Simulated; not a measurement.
**Yb (P6_3/mmc): from the first guess to the electronic structure**

What volume does Yb (P6_3/mmc) take, and is it a metal or an insulator at this level? The pressure is brought towards zero step by step, and the electronic structure follows.

Method: DFT r²SCAN, scalar-relativistic, plane waves, PAW (the target; the first runs use scalar-relativistic PBE).

**The experiment to reproduce.**

From a printed reference work, data compilation, for a bulk crystal of Yb at 296.15 K: lattice constant a 3.8799 Å; lattice constant c 6.3859 Å.

The runs below are set against these values where they give the same quantity.

**1. The starting structure**

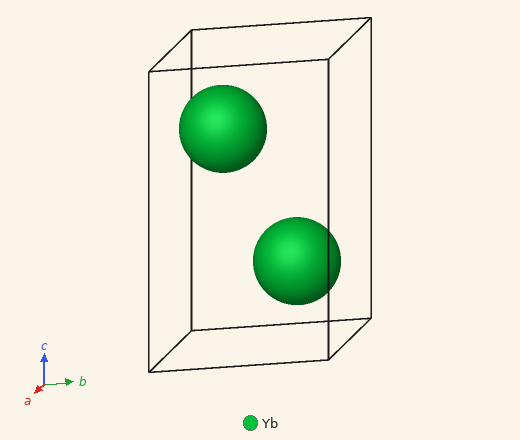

Start, viewed slightly off an axis; ytterbium green.

Coordinates:

```cif
data_structure
_symmetry_space_group_name_H-M 'P 1'
_symmetry_Int_Tables_number 1
_cell_length_a 3.8799
_cell_length_b 3.8799
_cell_length_c 6.3859
_cell_angle_alpha 90.000
_cell_angle_beta 90.000
_cell_angle_gamma 120.000
_cell_volume 83.25
loop_
_atom_site_label
_atom_site_type_symbol
_atom_site_fract_x
_atom_site_fract_y
_atom_site_fract_z
_atom_site_occupancy
Yb1 Yb 0.33333 0.66667 0.25000 1
Yb2 Yb 0.66667 0.33333 0.75000 1
```

**2. Relaxing cell and atoms (PBE, 6×6×4 mesh)**

Contents of input.yaml:

```yaml
crystal:
  lattice:
    - [3.8799, 0.0, 0.0]
    - [-1.93995, 3.3600919641, 0.0]
    - [0.0, 0.0, 6.3859]
  atoms:
    - { symbol: Yb, position: [0.3333333333, 0.6666666667, 0.25] }
    - { symbol: Yb, position: [0.6666666667, 0.3333333333, 0.75] }
basis:
  ecutwfc: 420
  ecutrho_ratio: 4
kpoints:
  mp_grid: { grid: [6, 6, 4] }
hamiltonian:
  xc: pbe
scf:
  occupations: { method: gaussian, width: 0.05 }
output:
  forces: true
  stress: true
  eigenvalues: true
relax:
  f_tol: 0.03
  max_steps: 60
  cell: { stress_tol: 0.3 }
```

The run is started by

```console
$ dft run input.yaml --threads 2 --pin off --max-ram 5120MiB --backend cpu --events-out ev --progress --plain --runs-dir out
```

Standard output:

```text
Warning: RAYON_NUM_THREADS=2 ignored (pool sized by the plan → 2); use --threads N
band count auto-derived: 30 (N_el = 48.0; filled up to band 24; 29 by the electrons, moments and atoms)
Engine: dft, x86_64-unknown-linux-gnu
Pseudopotentials: kind: paw
Pseudopotential: Yb, paw, valence charge 24, recommended cutoff 420 eV (normal), Yb.paw
Functional definition: PBE
  parameter kappa = 0.804
  parameter beta = 0.06672455060314922
  exchange = pbe_x(kappa = kappa, mu = beta*pi^2/3)
  correlation = pbe_c(beta = beta)
Crystal: 2 atoms, lattice volume = 83.252 Å³
Basis set: ecut = 420 eV, 1665 PW (Γ), exchange–correlation on 54×54×90 points (8 copies of the dense FFT grid, shifted against one another)
Bands: 30, of which v1, the nominal top of the filled ones, is band 24 counted from 1 (23 counted from 0)
Symmetry: 24 space group operations
Space group: P63/mmc (ITA 194), of the structure as read, at distance tolerance 4.4e-5 Å
k-points: 21 of 144
Non-local potential: Yb, projectors of the file, l = 0: 3, l = 1: 2, l = 2: 2, l = 3: 3
PAW form: soft (Blöchl's): semilocal exchange-correlation on the pseudo side does not see the compensation charge
PAW one-centre angular grid: Yb, 590 points (default); XC on 64 Gauss nodes
Initial density: superposition of atomic densities (neutral atoms: chi_scale 0, normalization atom), corrected by the library's trained network
Initial wavefunctions: pseudopotential atomic-orbital guess
Functional: x = pbe(κ = 0.804, μ = 0.2195149727645171), c = pbe(β = 0.06672455060314922)
SCF iter   1: F=—  HF=-27589.956684 eV  |F-HF|=—  |Δ(HF+E_count)|=         —  Δρ=1.02e-2  dr2=7.74e-2  ethr=1.77e-3  ⟨swp⟩=5.6  Hψ=2510  notcnv=0
preconditioner: auto → Kerker (q_TF=auto, 2.489 Å⁻¹)  [metal: Δε(μ)=0.026 eV  Ē_g=8.981 eV  σ=0.050 eV  W_gap=0.29  n_scr=22 (ndim 8)  ℏωp=27.0 eV  f_vac=0.000  D(μ)=4.36/eV (n_scr^D=36)]
SCF iter   2: F=—  HF=-27589.932190 eV  |F-HF|=—  |Δ(HF+E_count)|=   2.45e-2  Δρ=3.05e-3  dr2=8.41e-3  ethr=1.61e-4  ⟨swp⟩=2.1  Hψ=1360  notcnv=0  defer=14
SCF iter   3: F=—  HF=-27589.928224 eV  |F-HF|=—  |Δ(HF+E_count)|=   3.97e-3  Δρ=1.70e-3  dr2=3.29e-3  ethr=1.75e-5  ⟨swp⟩=1.1  Hψ=606  notcnv=0  defer=14
SCF iter   4: F=—  HF=-27589.926566 eV  |F-HF|=—  |Δ(HF+E_count)|=   1.66e-3  Δρ=2.85e-4  dr2=1.08e-4  ethr=6.85e-6  ⟨swp⟩=2.0  Hψ=977  notcnv=0  defer=14
SCF iter   5: F=—  HF=-27589.926656 eV  |F-HF|=—  |Δ(HF+E_count)|=   9.00e-5  Δρ=1.99e-4  dr2=2.91e-5  ethr=2.24e-7  ⟨swp⟩=2.6  Hψ=1096  notcnv=0  defer=14
SCF iter   6: F=—  HF=-27589.926656 eV  |F-HF|=—  |Δ(HF+E_count)|=   1.38e-7  Δρ=1.13e-4  dr2=8.84e-6  ethr=6.07e-8  ⟨swp⟩=2.0  Hψ=1042  notcnv=0  defer=14
SCF iter   7: F=—  HF=-27589.926654 eV  |F-HF|=—  |Δ(HF+E_count)|=   1.79e-6  Δρ=2.53e-5  dr2=5.10e-7  ethr=1.84e-8  ⟨swp⟩=2.1  Hψ=1065  notcnv=0  defer=14
SCF iter   8: F=—  HF=-27589.926654 eV  |F-HF|=—  |Δ(HF+E_count)|=   4.21e-7  Δρ=1.28e-5  dr2=1.25e-7  ethr=2.08e-10  ⟨swp⟩=10.8  Hψ=3766  notcnv=0
SCF iter   9: F=-27589.926654 eV  HF=-27589.926654 eV  |F-HF|=5.72e-9  |Δ(HF+E_count)|=   1.93e-8  Δρ=3.68e-6  dr2=1.01e-8  ethr=2.08e-10  ⟨swp⟩=5.0  Hψ=2434  notcnv=0
SCF 1 converged in 9 iterations: F = -27589.926654 eV  dr2 = 1.01e-8
relax step   1: F+E_penalty+E_count = -27589.92665387 eV  Δ(F+E_penalty+E_count) = +0.000e0 eV  max|allowed force component| = 4.626e-18 eV/Å  Δτ_max = 0.0000 Å  P = -2.185 GPa  Ω = 83.252 Å³  (9 SCF iters, dr2 threshold 1.00e-7 eV, accepted)
Crystal: 2 atoms, lattice volume = 78.340 Å³
Basis set: ecut = 420 eV, 1521 PW (Γ), exchange–correlation on 54×54×90 points (8 copies of the dense FFT grid, shifted against one another)
Initial density: handed on by an earlier stage of this run
Initial wavefunctions: those handed on with the density
iter 1 solved again at ethr=1.44e-4 eV; its pass at ethr=3.10e-3 eV (dr2=6.91e-2 eV) is discarded
SCF iter   1: F=—  HF=-27589.992911 eV  |F-HF|=—  |Δ(HF+E_count)|=         —  Δρ=1.10e-2  dr2=7.27e-2  ethr=1.44e-4  ⟨swp⟩=1.8  Hψ=3976  notcnv=0
preconditioner: auto → Kerker (q_TF=auto, 2.514 Å⁻¹)  [metal: Δε(μ)=0.010 eV  Ē_g=8.900 eV  σ=0.050 eV  W_gap=0.11  n_scr=22 (ndim 8)  ℏωp=27.8 eV  f_vac=0.000  D(μ)=4.90/eV (n_scr^D=42)]
SCF iter   2: F=—  HF=-27589.987536 eV  |F-HF|=—  |Δ(HF+E_count)|=   5.37e-3  Δρ=5.38e-3  dr2=1.76e-2  ethr=1.44e-4  ⟨swp⟩=1.7  Hψ=653  notcnv=0
SCF iter   3: F=—  HF=-27589.986525 eV  |F-HF|=—  |Δ(HF+E_count)|=   1.01e-3  Δρ=9.78e-4  dr2=7.97e-4  ethr=3.66e-5  ⟨swp⟩=2.0  Hψ=846  notcnv=0
SCF iter   4: F=—  HF=-27589.986383 eV  |F-HF|=—  |Δ(HF+E_count)|=   1.42e-4  Δρ=1.55e-4  dr2=3.05e-5  ethr=1.66e-6  ⟨swp⟩=2.1  Hψ=1077  notcnv=0
SCF iter   5: F=—  HF=-27589.986409 eV  |F-HF|=—  |Δ(HF+E_count)|=   2.60e-5  Δρ=6.70e-5  dr2=5.78e-6  ethr=6.35e-8  ⟨swp⟩=2.5  Hψ=1116  notcnv=0
SCF iter   6: F=—  HF=-27589.986407 eV  |F-HF|=—  |Δ(HF+E_count)|=   1.88e-6  Δρ=3.10e-5  dr2=1.20e-6  ethr=1.20e-8  ⟨swp⟩=2.0  Hψ=1066  notcnv=0
SCF iter   7: F=—  HF=-27589.986407 eV  |F-HF|=—  |Δ(HF+E_count)|=   9.03e-8  Δρ=1.29e-5  dr2=1.87e-7  ethr=4.17e-10  ⟨swp⟩=6.0  Hψ=3626  notcnv=0
SCF iter   8: F=-27589.986407 eV  HF=-27589.986407 eV  |F-HF|=3.60e-9  |Δ(HF+E_count)|=   7.54e-8  Δρ=2.59e-6  dr2=5.65e-9  ethr=3.89e-10  ⟨swp⟩=7.0  Hψ=3185  notcnv=0
SCF 2 converged in 8 iterations: F = -27589.986407 eV  dr2 = 5.65e-9
relax step   2: F+E_penalty+E_count = -27589.98640674 eV  Δ(F+E_penalty+E_count) = -5.975e-2 eV  max|allowed force component| = 1.272e-17 eV/Å  Δτ_max = 0.0000 Å  P = -1.505 GPa  Ω = 78.340 Å³  energy of the carried Pulay correction = +1.554e-3 eV  (8 SCF iters, dr2 threshold 2.00e-7 eV, accepted)
Crystal: 2 atoms, lattice volume = 69.977 Å³
Basis set: ecut = 420 eV, 1387 PW (Γ), exchange–correlation on 54×54×90 points (8 copies of the dense FFT grid, shifted against one another)
iter 1 solved again at ethr=1.16e-3 eV; its pass at ethr=3.10e-3 eV (dr2=5.55e-1 eV) is discarded
SCF iter   1: F=—  HF=-27590.064370 eV  |F-HF|=—  |Δ(HF+E_count)|=         —  Δρ=3.10e-2  dr2=5.29e-1  ethr=1.16e-3  ⟨swp⟩=2.5  Hψ=4627  notcnv=0
preconditioner: auto → Kerker (q_TF=auto, 2.562 Å⁻¹)  [metal: Δε(μ)=0.022 eV  Ē_g=8.944 eV  σ=0.050 eV  W_gap=0.25  n_scr=22 (ndim 8)  ℏωp=29.4 eV  f_vac=0.000  D(μ)=5.23/eV (n_scr^D=54)]
SCF iter   2: F=—  HF=-27590.035100 eV  |F-HF|=—  |Δ(HF+E_count)|=   2.93e-2  Δρ=1.62e-2  dr2=1.47e-1  ethr=1.10e-3  ⟨swp⟩=1.9  Hψ=684  notcnv=0
SCF iter   3: F=—  HF=-27590.026796 eV  |F-HF|=—  |Δ(HF+E_count)|=   8.30e-3  Δρ=3.49e-3  dr2=8.53e-3  ethr=3.06e-4  ⟨swp⟩=3.8  Hψ=1033  notcnv=0
SCF iter   4: F=—  HF=-27590.025756 eV  |F-HF|=—  |Δ(HF+E_count)|=   1.04e-3  Δρ=7.57e-4  dr2=1.60e-4  ethr=1.78e-5  ⟨swp⟩=2.5  Hψ=1250  notcnv=0
SCF iter   5: F=—  HF=-27590.026042 eV  |F-HF|=—  |Δ(HF+E_count)|=   2.87e-4  Δρ=2.74e-4  dr2=7.85e-5  ethr=3.33e-7  ⟨swp⟩=2.5  Hψ=1115  notcnv=0  defer=2
SCF iter   6: F=—  HF=-27590.026056 eV  |F-HF|=—  |Δ(HF+E_count)|=   1.39e-5  Δρ=3.49e-4  dr2=7.87e-5  ethr=1.64e-7  ⟨swp⟩=2.0  Hψ=1103  notcnv=0  defer=2
SCF iter   7: F=—  HF=-27590.026049 eV  |F-HF|=—  |Δ(HF+E_count)|=   7.06e-6  Δρ=9.70e-5  dr2=6.34e-6  ethr=1.64e-7  ⟨swp⟩=1.0  Hψ=610  notcnv=0  defer=2
SCF iter   8: F=—  HF=-27590.026049 eV  |F-HF|=—  |Δ(HF+E_count)|=   1.19e-9  Δρ=2.17e-5  dr2=3.17e-7  ethr=1.32e-8  ⟨swp⟩=2.5  Hψ=1146  notcnv=0  defer=2
SCF iter   9: F=-27590.026049 eV  HF=-27590.026049 eV  |F-HF|=3.84e-8  |Δ(HF+E_count)|=   5.34e-9  Δρ=1.04e-5  dr2=5.94e-8  ethr=4.17e-10  ⟨swp⟩=9.5  Hψ=3372  notcnv=0
SCF 3 converged in 9 iterations: F = -27590.026049 eV  dr2 = 5.94e-8
relax step   3: F+E_penalty+E_count = -27590.02604906 eV  Δ(F+E_penalty+E_count) = -3.964e-2 eV  max|allowed force component| = 1.431e-17 eV/Å  Δτ_max = 0.0000 Å  P = +0.303 GPa  Ω = 69.977 Å³  energy of the carried Pulay correction = +4.612e-3 eV  (9 SCF iters, dr2 threshold 2.00e-7 eV, accepted)
Crystal: 2 atoms, lattice volume = 71.274 Å³
iter 1 solved again at ethr=2.29e-5 eV; its pass at ethr=3.10e-3 eV (dr2=1.10e-2 eV) is discarded
SCF iter   1: F=—  HF=-27590.027985 eV  |F-HF|=—  |Δ(HF+E_count)|=         —  Δρ=4.46e-3  dr2=1.12e-2  ethr=2.29e-5  ⟨swp⟩=2.5  Hψ=4050  notcnv=0
preconditioner: auto → Kerker (q_TF=auto, 2.554 Å⁻¹)  [metal: Δε(μ)=0.041 eV  Ē_g=9.086 eV  σ=0.050 eV  W_gap=0.43  n_scr=22 (ndim 8)  ℏωp=29.2 eV  f_vac=0.000  D(μ)=3.56/eV (n_scr^D=34)]
SCF iter   2: F=—  HF=-27590.026983 eV  |F-HF|=—  |Δ(HF+E_count)|=   1.00e-3  Δρ=1.77e-3  dr2=1.84e-3  ethr=2.29e-5  ⟨swp⟩=1.1  Hψ=654  notcnv=0
SCF iter   3: F=—  HF=-27590.026845 eV  |F-HF|=—  |Δ(HF+E_count)|=   1.38e-4  Δρ=5.88e-4  dr2=2.47e-4  ethr=3.84e-6  ⟨swp⟩=1.8  Hψ=858  notcnv=0
SCF iter   4: F=—  HF=-27590.026815 eV  |F-HF|=—  |Δ(HF+E_count)|=   3.04e-5  Δρ=7.36e-5  dr2=5.83e-6  ethr=5.15e-7  ⟨swp⟩=1.9  Hψ=949  notcnv=0
SCF iter   5: F=—  HF=-27590.026817 eV  |F-HF|=—  |Δ(HF+E_count)|=   2.33e-6  Δρ=1.89e-5  dr2=2.96e-7  ethr=1.21e-8  ⟨swp⟩=2.2  Hψ=1165  notcnv=0
SCF iter   6: F=—  HF=-27590.026816 eV  |F-HF|=—  |Δ(HF+E_count)|=   3.97e-7  Δρ=9.53e-6  dr2=8.06e-8  ethr=4.17e-10  ⟨swp⟩=9.1  Hψ=3897  notcnv=0
SCF iter   7: F=-27590.026816 eV  HF=-27590.026816 eV  |F-HF|=6.23e-8  |Δ(HF+E_count)|=   8.42e-8  Δρ=2.85e-6  dr2=6.88e-9  ethr=1.68e-10  ⟨swp⟩=5.4  Hψ=2689  notcnv=0
SCF 4 converged in 7 iterations: F = -27590.026816 eV  dr2 = 6.88e-9
relax step   4: F+E_penalty+E_count = -27590.02681635 eV  Δ(F+E_penalty+E_count) = -7.673e-4 eV  max|allowed force component| = 2.082e-17 eV/Å  Δτ_max = 0.0000 Å  P = -0.050 GPa  Ω = 71.274 Å³  energy of the carried Pulay correction = +4.099e-3 eV  (7 SCF iters, dr2 threshold 2.00e-7 eV, accepted)
Basis set: ecut = 420 eV, 1387 PW (Γ), exchange–correlation on 50×50×80 points (8 copies of the dense FFT grid, shifted against one another)
Initial wavefunctions: pseudopotential atomic-orbital guess (no wavefunctions were taken with the density)
iter 1 solved again at ethr=1.70e-7 eV; its pass at ethr=3.10e-3 eV (dr2=8.14e-5 eV) is discarded
SCF iter   1: F=—  HF=-27590.024590 eV  |F-HF|=—  |Δ(HF+E_count)|=         —  Δρ=1.21e-4  dr2=2.37e-6  ethr=1.70e-7  ⟨swp⟩=4.4  Hψ=4689  notcnv=0
preconditioner: auto → Kerker (q_TF=auto, 2.554 Å⁻¹)  [metal: Δε(μ)=0.036 eV  Ē_g=9.059 eV  σ=0.050 eV  W_gap=0.38  n_scr=22 (ndim 8)  ℏωp=29.2 eV  f_vac=0.000  D(μ)=3.72/eV (n_scr^D=34)]
SCF iter   2: F=—  HF=-27590.024561 eV  |F-HF|=—  |Δ(HF+E_count)|=   2.91e-5  Δρ=9.78e-5  dr2=4.28e-6  ethr=4.95e-9  ⟨swp⟩=2.1  Hψ=1139  notcnv=0
SCF iter   3: F=—  HF=-27590.024559 eV  |F-HF|=—  |Δ(HF+E_count)|=   1.96e-6  Δρ=2.21e-5  dr2=4.83e-7  ethr=4.95e-9  ⟨swp⟩=2.0  Hψ=1094  notcnv=0
SCF iter   4: F=—  HF=-27590.024559 eV  |F-HF|=—  |Δ(HF+E_count)|=   2.99e-7  Δρ=6.84e-6  dr2=4.21e-8  ethr=1.01e-9  ⟨swp⟩=2.6  Hψ=1045  notcnv=0
SCF iter   5: F=—  HF=-27590.024559 eV  |F-HF|=—  |Δ(HF+E_count)|=   8.53e-9  Δρ=8.65e-7  dr2=4.28e-10  ethr=8.78e-11  ⟨swp⟩=2.4  Hψ=1130  notcnv=0
SCF iter   6: F=-27590.024559 eV  HF=-27590.024559 eV  |F-HF|=5.09e-11  |Δ(HF+E_count)|=  4.73e-10  Δρ=3.75e-7  dr2=1.11e-10  ethr=1.00e-12  ⟨swp⟩=5.0  Hψ=2667  notcnv=0
SCF 5 converged in 6 iterations: F = -27590.024559 eV  dr2 = 1.11e-10
relax step   5: F+E_penalty+E_count = -27590.02455936 eV  Δ(F+E_penalty+E_count) = +2.257e-3 eV  max|allowed force component| = 2.082e-17 eV/Å  Δτ_max = 0.0000 Å  P = -0.099 GPa  Ω = 71.274 Å³  stress off target by 9.92e-2 GPa  SCF on the basis re-selected at this cell (its energy is not comparable with the rows above)  (6 SCF iters)
basis re-selected at this cell: Δ(F+E_penalty+E_count) = +2.257e-3 eV, ΔP = -0.049 GPa vs the last step (what re-selecting the basis moved, of the pressure what is left beyond the Pulay correction that the steps carried, after the strain that the cell walked since its last selection, with what the two solves' SCF thresholds leave and, on support functions, any second-order correction that the steps lacked; it is no measure of the basis error at this ecutwfc). The dense FFT grid was sized anew with the basis: this SCF ran on 25×25×40 points, the steps before it on 27×27×45, so part of this shift can come from that change (see relax.cell in the input reference). This SCF's stress stands 9.92e-2 GPa from its target on what of the cell is left free (relax.cell.stress_tol is 3.00e-1 GPa) and its largest allowed force component is 2.08e-17 eV/Å (relax.f_tol is 3.00e-2 eV/Å): within both
SCF converged after 6 iterations
Free energy (F): -27590.024559 eV
Harris-Foulkes:  -27590.024559 eV  (|F-HF|=5.09e-11)
Internal energy: -27590.019905 eV  (E = F + TS)
E sigma→0 (E₀):  -27590.022232 eV
Entropy (-TS):   -0.004654 eV (-2.327 meV/atom)
Fermi energy:    10.725117 eV
--- Per-component energies (eV) ---
  E_band       = 3.733969
  E_kinetic    = 707.973457
  E_local      = -12538.838686  (includes V_loc(G=0)·N_el)
  E_nonlocal   = 1100.822730
  E_hartree    = 5453.275370
  E_xc         = -325.847876
  E_vxc        = -405.656913  (∫ρ·V_xc dr)
  E_paw        = -14708.181316  (= ΣΔE_a)
  E_vpaw       = 232.881495  (= ΣTr[D̂ρ^β])
  E_aug_tail   = 0.000005  (compensation charges beyond the density's cutoff)
  E_ewald      = -7279.223590
  E_smearing   = -0.004654  (= −TS)
  E_closure    = -0.000000  (closes the sum)
  Σ components = -27590.024559   (vs F -27590.024559, Δ=0.00e0)
--- Forces (eV/Å), atoms counted from 1 ---
  atom   1  Yb     0.00000000     0.00000000     0.00000000
  atom   2  Yb    -0.00000000    -0.00000000     0.00000000
  max |Σ_I F_I| component: 0.00e0 eV/Å
--- Stress (GPa, compression-positive) ---
       -0.099197       0.000000       0.000000
        0.000000      -0.099197       0.000000
        0.000000       0.000000      -0.098389
  P = ⅓ Tr σ = -0.0989 GPa (-0.989 kbar)
--- Band table (eV; the first three rows and the last of 21) ---
  k-point 0: bands = ["-40.8584", "-40.8401", "-13.4380", "-13.1167", "-13.1167", "-13.0757", "-13.0654", "-13.0654", "5.5685", "8.9432", "10.2864", "10.2881", "10.3144", "10.3148", "10.3517", "10.3517", "10.3598", "10.3598", "10.3761", "10.3761", "10.4126", "10.4126", "10.4433", "10.4473", "11.2067", "13.5864", "13.5864", "13.6956", "14.2084", "14.2084"]
  k-point 1: bands = ["-40.8558", "-40.8428", "-13.3869", "-13.1309", "-13.1093", "-13.1093", "-13.0729", "-13.0729", "5.9380", "8.2311", "10.2680", "10.2691", "10.3125", "10.3352", "10.3352", "10.3469", "10.3545", "10.3545", "10.3907", "10.3907", "10.4275", "10.4275", "10.4439", "10.4467", "11.5765", "13.2719", "13.4741", "13.4741", "13.9308", "13.9308"]
  k-point 2: bands = ["-40.8493", "-40.8493", "-13.2609", "-13.2609", "-13.0911", "-13.0911", "-13.0911", "-13.0911", "6.9443", "6.9443", "10.2606", "10.2606", "10.3351", "10.3351", "10.3351", "10.3351", "10.3374", "10.3374", "10.4226", "10.4226", "10.4226", "10.4226", "10.4453", "10.4453", "12.3777", "12.3777", "13.5503", "13.5503", "13.5503", "13.5503"]
  k-point 20: bands = ["-40.8371", "-40.8371", "-13.3528", "-13.3528", "-13.2697", "-13.2697", "-13.1357", "-13.1357", "10.1871", "10.1871", "10.2732", "10.2732", "10.3285", "10.3285", "10.3377", "10.3377", "10.3491", "10.3491", "10.3698", "10.3698", "10.4204", "10.4204", "10.9020", "10.9020", "10.9583", "10.9583", "11.4352", "11.4352", "14.5025", "14.5025"]
--- Relaxed structure (4 steps of the walk, 4 accepted, 1 SCFs on fresh bases) ---
  F+E_penalty+E_count = -27590.02455936 eV   max|allowed force component| = 2.082e-17 eV/Å   (the final SCF, on the basis selected at the relaxed cell)
  cell:  # Å, volume = 71.2739 Å³
    - [3.7088652865637566, 0.0, 0.0]
    - [-1.8544326432818783, 3.2119715573784653, 0.0]
    - [0.0, 0.0, 5.982985847960702]
  atoms:
    - { symbol: Yb, position: [0.33333333333333326, 0.6666666666666665, 0.25] }
    - { symbol: Yb, position: [0.6666666666666665, 0.33333333333333326, 0.75] }
```

Wall time 3 s (2 threads of AMD EPYC 9B45 (Zen 5), shared host); peak memory 0.44 GiB.

The steps of the relaxation:

```
step  energy from step 1 (meV/atom)  largest force component (eV/Å)  pressure (GPa)  volume (Å³/atom)
   1                            0.0                           0.000           -2.19            41.626
   2                          -29.9                           0.000           -1.50            39.170
   3                          -49.7                           0.000            0.30            34.988
   4                          -50.1                           0.000           -0.05            35.637
   5                          -49.0                           0.000           -0.10            35.637
```

Step 1 is the start. Step 5 repeats the geometry before it on a plane-wave basis chosen anew for the final cell, which shifts the energy by +1.1 meV/atom.

Read off: volume 35.637 Å³/atom, pressure -0.10 GPa, no gap.

**3. First run at r²SCAN**

Contents of input.yaml:

```yaml
crystal:
  lattice:
    - [3.7088652866, 0.0, 0.0]
    - [-1.8544326433, 3.2119715574, 0.0]
    - [0.0, 0.0, 5.982985848]
  atoms:
    - { symbol: Yb, position: [0.3333333333, 0.6666666667, 0.25] }
    - { symbol: Yb, position: [0.6666666667, 0.3333333333, 0.75] }
basis:
  ecutwfc: 500
  ecutrho_ratio: 4
kpoints:
  mp_grid: { grid: [14, 14, 8] }
hamiltonian:
  xc: r2scan
scf:
  occupations: { method: gaussian, width: 0.05 }
output:
  forces: true
  stress: true
  eigenvalues: true
relax:
  f_tol: 0.02
  max_steps: 40
  cell: { stress_tol: 0.2, fix: [volume] }
```

The run is started by

```console
$ dft run input.yaml --threads 2 --pin off --max-ram 5120MiB --backend cpu --events-out ev --progress --plain --runs-dir out
```

Standard output, shortened:

```text
Warning: RAYON_NUM_THREADS=2 ignored (pool sized by the plan → 2); use --threads N
band count auto-derived: 30, from the close of a first SCF at 29 (N_el = 48.0; filled up to band 24; 29 by the electrons, moments and atoms)
[...]
Pseudopotentials: kind: paw
Pseudopotential: Yb, paw, valence charge 24, recommended cutoff 500 eV (meta_gga), Yb.paw
Functional definition: r2SCAN
[...]
Crystal: 2 atoms, lattice volume = 71.274 Å³
Basis set: ecut = 500 eV, 1797 PW (Γ), exchange–correlation on 120×120×180 points (64 copies of the dense FFT grid, shifted against one another)
Bands: 29, of which v1, the nominal top of the filled ones, is band 24 counted from 1 (23 counted from 0)
Symmetry: 24 space group operations
Space group: P63/mmc (ITA 194), of the structure as read, at distance tolerance 4.1e-5 Å
k-points: 120 of 1568
[...]
  atom   1  Yb    -0.00000000    -0.00000000    -0.00000000
  atom   2  Yb     0.00000000     0.00000000     0.00000000
[...]
--- Stress (GPa, compression-positive) ---
       -0.371404      -0.000000       0.000000
       -0.000000      -0.371404       0.000000
        0.000000       0.000000      -0.386693
  P = ⅓ Tr σ = -0.3765 GPa (-3.765 kbar)
--- Band table (eV; the first three rows and the last of 120) ---
[...]
--- Relaxed structure (3 steps of the walk, 3 accepted, 1 SCFs on fresh bases) ---
  F+E_penalty+E_count = -27611.66114396 eV   max|allowed force component| = 3.701e-17 eV/Å   (the final SCF, on the basis selected at the relaxed cell)
  cell:  # Å, volume = 71.2739 Å³
    - [3.6795178650567215, -1.579244629637031e-33, 1.4356769360336646e-35]
    - [-1.8397589325283608, 3.186555944817803, -2.3097827036202915e-34]
    - [2.315973788974391e-35, -4.168752820153903e-34, 6.0788057016630335]
  atoms:
    - { symbol: Yb, position: [0.3333333333333332, 0.6666666666666664, 0.24999999999999997] }
    - { symbol: Yb, position: [0.6666666666666665, 0.3333333333333332, 0.7499999999999999] }
```

Run time: 25 s. Hardware: 2 threads of AMD EPYC 9B45 (Zen 5), shared host; peak memory 0.78 GiB.

How the relaxation went:

```
step  energy from step 1 (meV/atom)  largest force component (eV/Å)  pressure (GPa)  volume (Å³/atom)
   1                            0.0                           0.000           -0.36            35.637
   2                           -1.0                           0.000           -0.37            35.637
   3                           -1.5                           0.000           -0.38            35.637
   4                           -1.5                           0.000           -0.38            35.637
```

Step 1 is the start. Step 4 repeats the geometry before it on a plane-wave basis chosen anew for the final cell, which leaves the energy as it was.

Result: volume 35.637 Å³/atom, pressure -0.38 GPa, no gap.

[end of part 1 of 2]
